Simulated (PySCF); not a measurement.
# CH4S (SMILES CS) at 3 levels

Wanted: a comparison of 3 runs (B3LYP/STO-3G, SVWN5/STO-3G, QCISD(T)/STO-3G) of CH4S. 

The calculation is run with PySCF 2.14.0.

2 further runs of the same task are left out: 2 set aside as unsound or not needed.

**Experimental background.**

The best-established values are the rotational constants of the main isotopologue, CH₃³²SH, from a global fit to the torsional states vₜ = 0, 1 and 2: A = 3.4279249 ± 0.0000017, B = 0.4320294 ± 0.0000032 and C = 0.4132203 ± 0.0000021 cm⁻¹ [1]. The work includes millimetre and submillimetre spectra of the gas, taken at room temperature and 20–40 µbar [1]. The constants belong to the rho-axis system, so calculated principal-axis values of A and B must be transformed before comparison; C is unaffected by that rotation.

The same fit gives the threefold term of the methyl torsional barrier as V₃ = 441.69136 ± 0.00024 cm⁻¹, and an earlier fit printed beside it is lower by about 0.25 cm⁻¹ [1]. A compiled value is 443.029 ± 0.07 cm⁻¹ [2]. These differences exceed the fitting errors, perhaps because V₃ depends on the other terms in the torsional model.

Reference works give a first ionisation potential of 9.440 ± 0.005 eV [3], a proton affinity of 773.4 kJ/mol [6] and a total dipole moment of 1.52 D [7]. The standard enthalpy of formation of the gas is listed as −22.34 [4] and −22.3 kJ/mol [5], which agree within rounding. Relative to a static calculation, zero-point motion lowers the proton affinity by roughly 20 kJ/mol and normally leaves B and C slightly below their equilibrium values.

The compiled bond lengths are old microwave results: C–S 1.8170 ± 0.0002 Å and S–H 1.3298 ± 0.004 Å [9]. The narrow C–S uncertainty does not cover the difference between effective and equilibrium structures. The C–H length of 1.1045 ± 0.002 Å [9] is doubtful, being longer than is usual for a methyl C–H bond. Also doubtful for the free molecule is the methyl proton shift of 2.00 ppm [8], since such shifts are commonly tabulated for solutions.

Sources

[1] "Rotational spectroscopy of methyl mercaptan CH$_3$$^{32}$SH at millimeter and submillimeter wavelengths" (2019, arXiv:1908.07790)
[2] a printed reference work, on internal rotation barriers of small gas-phase molecules
[3] a printed reference work, on ionization potentials of molecular species
[4] a printed reference work, on thermodynamic data of sulfur compounds
[5] a printed reference work, on standard thermodynamic properties of carbon compounds
[6] a printed reference work, on gas-phase proton affinities of small molecules
[7] a printed reference work, on selected electric dipole moments of small molecules
[8] a printed reference work, on organic acidities, proton shifts and infrared bands
[9] a printed reference work, on bond lengths and angles of small carbon compounds

The runs below aren't set against these values.

## Step 1: The structure to begin with

The species is CH4S (6 atoms), meant as a singlet with charge 0. As SMILES, `CS`. The S2–H6 distance was set to 2.013 Å, away from the relaxed value. At this shape a bond of the SMILES string is far longer than usual.

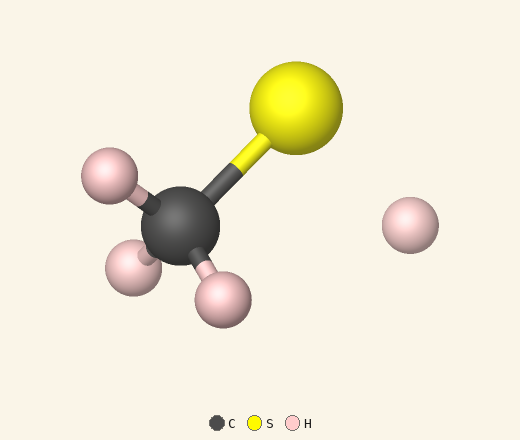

The structure, seen from a chosen angle (carbon dark grey, sulfur yellow, hydrogen pink).

## Step 2: The energy at B3LYP/STO-3G (run 1)

input.py reads:

```python
from pyscf import gto, dft

mol = gto.M(
    atom=[
    ('C', (-0.079103, -0.950027, -0.362996)),
    ('S', (0.630627, -0.625567, 1.265834)),
    ('H', (-1.117993, -0.627157, -0.417896)),
    ('H', (-0.043813, -2.030867, -0.499806)),
    ('H', (0.504667, -0.480997, -1.154056)),
    ('H', (0.433740, 1.377050, 1.229490)),
],
    charge=0,
    verbose=3,
    max_memory=1860,
    basis='sto-3g',
    spin=0,
)

mf = dft.RKS(mol, xc='b3lyp')
mf.conv_tol = 1e-10
mf.grids.level = 5
mf.kernel()
if not mf.converged:
    mf = mf.newton().run(mf.mo_coeff, mf.mo_occ)

energy = mf.e_tot
print('E = %.10f Eh' % energy)
```

Run with:

```bash
$ OMP_NUM_THREADS=1 python input.py
```

Output:

```text
converged SCF energy = -433.705819821949
E = -433.7058198219 Eh
```

Wall time 2.6 s (1 thread of Arm Neoverse V2, shared host); peak memory 0.19 GiB.

## Step 3: The energy at SVWN5/STO-3G (run 2)

run.py reads:

```python
from pyscf import gto, dft

mol = gto.M(
    atom=[
    ('C', (-0.079103, -0.950027, -0.362996)),
    ('S', (0.630627, -0.625567, 1.265834)),
    ('H', (-1.117993, -0.627157, -0.417896)),
    ('H', (-0.043813, -2.030867, -0.499806)),
    ('H', (0.504667, -0.480997, -1.154056)),
    ('H', (0.433740, 1.377050, 1.229490)),
],
    spin=0,
    verbose=4,
    basis='sto-3g',
    max_memory=1860,
)

mf = dft.RKS(mol, xc='svwn')
mf.grids.level = 5
mf.conv_tol = 1e-10
mf.kernel()
if not mf.converged:
    mf = mf.newton().run(mf.mo_coeff, mf.mo_occ)

e_tot = mf.e_tot
print('E = %.10f Eh' % e_tot)
```

Run with:

```bash
$ OMP_NUM_THREADS=1 python run.py
```

Output:

```text
PySCF version 2.14.0

[... 76 lines left out ...]
converged SCF energy = -431.894206396696
E = -431.8942063967 Eh
```

Run time: 1.7 s. Hardware: 1 thread of Arm Neoverse V2, shared host; peak memory 0.14 GiB.

## Step 4: The energy at QCISD(T)/STO-3G (run 3)

geometry.xyz reads:

```xyz
6

C     -0.079103    -0.950027    -0.362996
S      0.630627    -0.625567     1.265834
H     -1.117993    -0.627157    -0.417896
H     -0.043813    -2.030867    -0.499806
H      0.504667    -0.480997    -1.154056
H      0.433740     1.377050     1.229490
```

run.py reads:

```python
from pyscf import gto, cc

mol = gto.Mole()
mol.atom = 'geometry.xyz'
mol.basis = 'sto-3g'
mol.max_memory = 1860
mol.verbose = 3
mol.build()

calc0 = mol.RHF()
calc0.conv_tol = 1e-10
calc0.kernel()
if not calc0.converged:
    calc0 = calc0.newton().run(calc0.mo_coeff, calc0.mo_occ)

mycc = cc.QCISD(calc0, frozen=6)
mycc.kernel()
e_t = mycc.qcisd_t()
etot = mycc.e_tot + e_t
print('E(%s) = %.9f' % ('QCISD(T)', etot))
```

Run with:

```bash
$ OMP_NUM_THREADS=1 python run.py
```

Output:

```text
converged SCF energy = -432.755057090605
E(QCISD) = -432.9154065482023  E_corr = -0.1603494575970314
QCISD(T) correction = -0.000721529348907032
E(QCISD(T)) = -432.916128078
```

Wall time 0.7 s (1 thread of Arm Neoverse V2, shared host); peak memory 0.12 GiB.

## Step 5: All runs side by side

```
run            level  integration grid  frozen core orbitals  energy (Eh)  dipole moment (D) of the reference  HOMO energy (eV)  LUMO energy (eV)  wall time
  1     B3LYP/STO-3G                 5                     –  -433.705820                                0.79             -3.11              1.01      2.6 s
  2     SVWN5/STO-3G                 5                     –  -431.894206                                0.87             -1.54              0.48      1.7 s
  3  QCISD(T)/STO-3G                 –                     6  -432.916128                                0.85             -7.05              5.48      0.7 s
```

## Step 6: Summary of results

```
                                          quantity          value
                               run 3: total energy  -432.91613 Eh
       run 3: dipole moment (Hartree–Fock density)         0.85 D
        run 3: HOMO energy (Hartree–Fock orbitals)       -7.05 eV
        run 3: LUMO energy (Hartree–Fock orbitals)        5.48 eV
      run 3: HOMO–LUMO gap (Hartree–Fock orbitals)       12.54 eV
run 3: correlation energy (6 core orbitals frozen)     -161.1 mEh
                             run 3: (T) correction      -0.72 mEh
                              run 3: T1 diagnostic          0.009
```

What this shows: Totals of different functionals can't be ranked against each other. In runs 1, 2, 3 the basis is minimal, so the values are rough. All runs together took 5 s, the longest 2.6 s.
